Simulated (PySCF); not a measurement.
**PO (Phosphorus monoxide) at U-wB97M-V/cc-pVTZ**

What is the vertical doublet–quartet gap of PO (Phosphorus monoxide) at U-wB97M-V/cc-pVTZ? Input form: a Python script.

The calculation is run with PySCF 2.14.0.

2 further runs of the same task are left out: 2 set aside as unsound or not needed. Runs told in other sessions of the task aren't counted.

**What is known from experiment.**

Q: How long is the bond?
A: Ultraviolet spectroscopy gives an equilibrium length $r_e = 1.4759$ Å [6]. An older compiled distance is $147.4$ pm [5]. Another old value, $1.449$ Å [4], is too short: it disagrees with the rotational constant below, whereas $1.4759$ Å fits it.

Q: What is the rotational constant?
A: For $^{31}\mathrm{P}^{16}\mathrm{O}$ in its $X\,^2\Pi$ ground state, the compiled $B_e$ is $0.7337$ cm$^{-1}$ [1].

Q: How far is the ground state split?
A: The two components of $X\,^2\Pi$ lie $223.8$ cm$^{-1}$ apart, an old value read from the heads of electronic bands [8].

Q: How strongly does PO bind an electron?
A: Compiled electron affinities of the neutral radical are $1.092$ eV [3] and $1.11$ eV [2], the latter being the older value. Spin-orbit coupling lowers neutral PO by half the doublet splitting, so a calculation without it overestimates the affinity by roughly $0.01$ eV on this account.

Q: How strong is the bond?
A: The compiled bond energy is $141$ kcal/mol [7]. Zero-point vibration takes up roughly $2$ kcal/mol of the well depth, so a static calculation should give a larger figure than a dissociation energy counted from the lowest vibrational level.

Sources

[1] a printed reference work, on spectroscopic constants of diatomic molecules
[2] a printed reference work, on molecular dipole moments, polarizabilities and electron affinities
[3] a printed reference work, on electron affinities of atoms and small molecules
[4] a printed reference work, on dissociation energies and lengths of chemical bonds
[5] a printed reference work, on bond energies and lengths of gaseous monoxides
[6] a printed reference work, on gas-phase molecular structures of inorganic molecules
[7] a printed reference work, on lone pairs, electronegativity and diatomic bond energies
[8] a printed reference work, on spectroscopic constants of diatomic molecules

This is context; the session makes no direct comparison.

## 1. Starting point

The species is PO (2 atoms), meant as a doublet with charge 0. SMILES: `O=[P]`. Geometry: relaxed at GFN2-xTB.

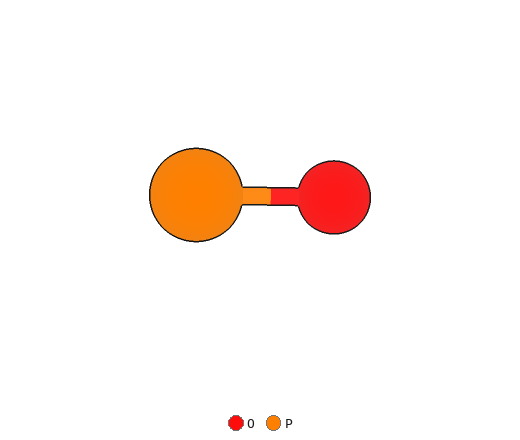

The structure, seen from a chosen angle (oxygen red, phosphorus orange).

## 2. The energy at U-wB97M-V/cc-pVTZ

job.py reads:

```python
from pyscf import gto, dft

system = gto.Mole()
system.atom = [
    ('O', (0.000000, 0.000000, 0.000000)),
    ('P', (0.000000, 0.000000, 1.455090)),
]
system.max_memory = 1860
system.spin = 1
system.verbose = 4
system.charge = 0
system.basis = 'cc-pvtz'
system.build()

myscf = dft.UKS(system, xc='wb97m-v')
myscf.conv_tol = 1e-10
myscf.grids.level = 5
myscf.nlcgrids.level = 1
myscf.kernel()
if not myscf.converged:
    myscf = myscf.newton().run(myscf.mo_coeff, myscf.mo_occ)

etot = myscf.e_tot
print(f'total energy: {etot:.8f} hartree')
```

On the command line:

```bash
$ OMP_NUM_THREADS=1 python job.py
```

Standard output:

```text
PySCF version 2.14.0

[INPUT] num. atoms = 2
[INPUT] num. electrons = 23
[INPUT] charge = 0
[INPUT] spin (= nelec alpha-beta = 2S) = 1
[INPUT] symmetry False subgroup None
[INPUT] Mole.unit = angstrom
[INPUT] Symbol           X                Y                Z      unit          X                Y                Z       unit  Magmom
[INPUT]  1 O      0.000000000000   0.000000000000   0.000000000000 AA    0.000000000000   0.000000000000   0.000000000000 Bohr   0.0
[INPUT]  2 P      0.000000000000   0.000000000000   1.455090000000 AA    0.000000000000   0.000000000000   2.749721586593 Bohr   0.0

nuclear repulsion = 43.6407818831825
number of shells = 18
number of NR pGTOs = 101
number of NR cGTOs = 64
basis = cc-pvtz
ecp = {}

******** <class 'pyscf.dft.uks.UKS'> ********
method = UKS
initial guess = minao
damping factor = 0
level_shift factor = 0
DIIS = <class 'pyscf.scf.diis.CDIIS'>
diis_start_cycle = 1
diis_space = 8
diis_damp = 0
SCF conv_tol = 1e-10
SCF conv_tol_grad = None
SCF max_cycles = 50
direct_scf = True
direct_scf_tol = 1e-13
number electrons alpha = 12  beta = 11
XC library pyscf.dft.libxc version 7.0.0
    S. Lehtola, C. Steigemann, M. J.T. Oliveira, and M. A.L. Marques.,  SoftwareX 7, 1–5 (2018)
XC functionals = wb97m-v
radial grids:
    Treutler-Ahlrichs [JCP 102, 346 (1995); DOI:10.1063/1.469408] (M4) radial grids

becke partition: Becke, JCP 88, 2547 (1988); DOI:10.1063/1.454033
pruning grids: <function nwchem_prune>
grids dens level: 5
symmetrized grids: False
atomic radii adjust function: <function treutler_atomic_radii_adjust>
** Following is NLC and NLC Grids **
NLC functional = wb97m-v
radial grids:
    Treutler-Ahlrichs [JCP 102, 346 (1995); DOI:10.1063/1.469408] (M4) radial grids

becke partition: Becke, JCP 88, 2547 (1988); DOI:10.1063/1.454033
pruning grids: <function nwchem_prune>
grids dens level: 1
symmetrized grids: False
atomic radii adjust function: <function treutler_atomic_radii_adjust>
small_rho_cutoff = 0
Set gradient conv threshold to 1e-05
tot grids = 86568
tot grids = 11592
init E= -416.588334779362

[... the frontier-level lines of each cycle are left out ...]



cycle= 1 E= -416.420082493237  delta_E= 0.168  |g|= 0.548  |ddm|= 1.01
cycle= 2 E= -416.177223574502  delta_E= 0.243  |g|= 0.979  |ddm|= 0.653
cycle= 3 E= -416.545140886735  delta_E= -0.368  |g|= 0.0264  |ddm|= 0.398
cycle= 4 E= -416.545519055737  delta_E= -0.000378  |g|= 0.0106  |ddm|= 0.0243
cycle= 5 E= -416.545575318018  delta_E= -5.63e-05  |g|= 0.00232  |ddm|= 0.00691
cycle= 6 E= -416.545579733369  delta_E= -4.42e-06  |g|= 0.000446  |ddm|= 0.00257
cycle= 7 E= -416.545580018233  delta_E= -2.85e-07  |g|= 0.000138  |ddm|= 0.000732
cycle= 8 E= -416.545580053272  delta_E= -3.5e-08  |g|= 7.14e-05  |ddm|= 0.000228
cycle= 9 E= -416.54558006422  delta_E= -1.09e-08  |g|= 3.12e-05  |ddm|= 0.000108
cycle= 10 E= -416.545580069215  delta_E= -5e-09  |g|= 1.56e-05  |ddm|= 9.07e-05
cycle= 11 E= -416.545580070602  delta_E= -1.39e-09  |g|= 2.89e-06  |ddm|= 7.04e-05
cycle= 12 E= -416.54558007062  delta_E= -1.8e-11  |g|= 4.9e-07  |ddm|= 7.84e-06
Extra cycle  E= -416.545580070621  delta_E= -7.96e-13  |g|= 5.6e-07  |ddm|= 7.67e-07
converged SCF energy = -416.545580070621  <S^2> = 0.7522334  2S+1 = 2.0022322
total energy: -416.54558007 hartree
```

Run time: 25 s. Hardware: 1 thread of Arm Neoverse V1, shared host; peak memory 0.35 GiB.

## 3. The quartet

job.py reads:

```python
from pyscf import gto, dft

mol = gto.Mole()
mol.atom = [
    ('O', (0.000000, 0.000000, 0.000000)),
    ('P', (0.000000, 0.000000, 1.455090)),
]
mol.charge = 0
mol.verbose = 3
mol.spin = 3
mol.basis = 'cc-pvtz'
mol.max_memory = 1860
mol.build()

myscf = dft.UKS(mol)
myscf.xc = 'wb97m-v'
myscf.grids.level = 5
myscf.conv_tol = 1e-10
myscf.nlcgrids.level = 1
myscf.kernel()
if not myscf.converged:
    myscf = myscf.newton().run(myscf.mo_coeff, myscf.mo_occ)

energy = myscf.e_tot
print('Final energy', energy)
```

On the command line:

```bash
$ OMP_NUM_THREADS=1 python job.py
```

Standard output:

```text
WARN: HOMO -0.127900263908304 >= LUMO -0.434378367328254

converged SCF energy = -416.376076660008  <S^2> = 3.7586148  2S+1 = 4.0043051
Final energy -416.3760766600077
```

Wall time 25 s (1 thread of Arm Neoverse V1, shared host); peak memory 0.35 GiB.

## 4. What came out

Level: U-wB97M-V/cc-pVTZ.

```
                                        quantity          value
                           doublet: total energy  -416.54558 Eh
                          doublet: dipole moment         2.03 D
     doublet: HOMO energy (highest over α and β)       -7.50 eV
      doublet: LUMO energy (lowest over α and β)       -0.87 eV
                                   doublet: ⟨S²⟩          0.752
                           quartet: total energy  -416.37608 Eh
                          quartet: dipole moment         1.49 D
     quartet: HOMO energy (highest over α and β)       -8.14 eV
      quartet: LUMO energy (lowest over α and β)       -5.28 eV
                                   quartet: ⟨S²⟩          3.759
vertical energy of the quartet above the doublet       4.612 eV
```

At this shape the quartet lies 4.61 eV (445 kJ/mol) above the doublet.
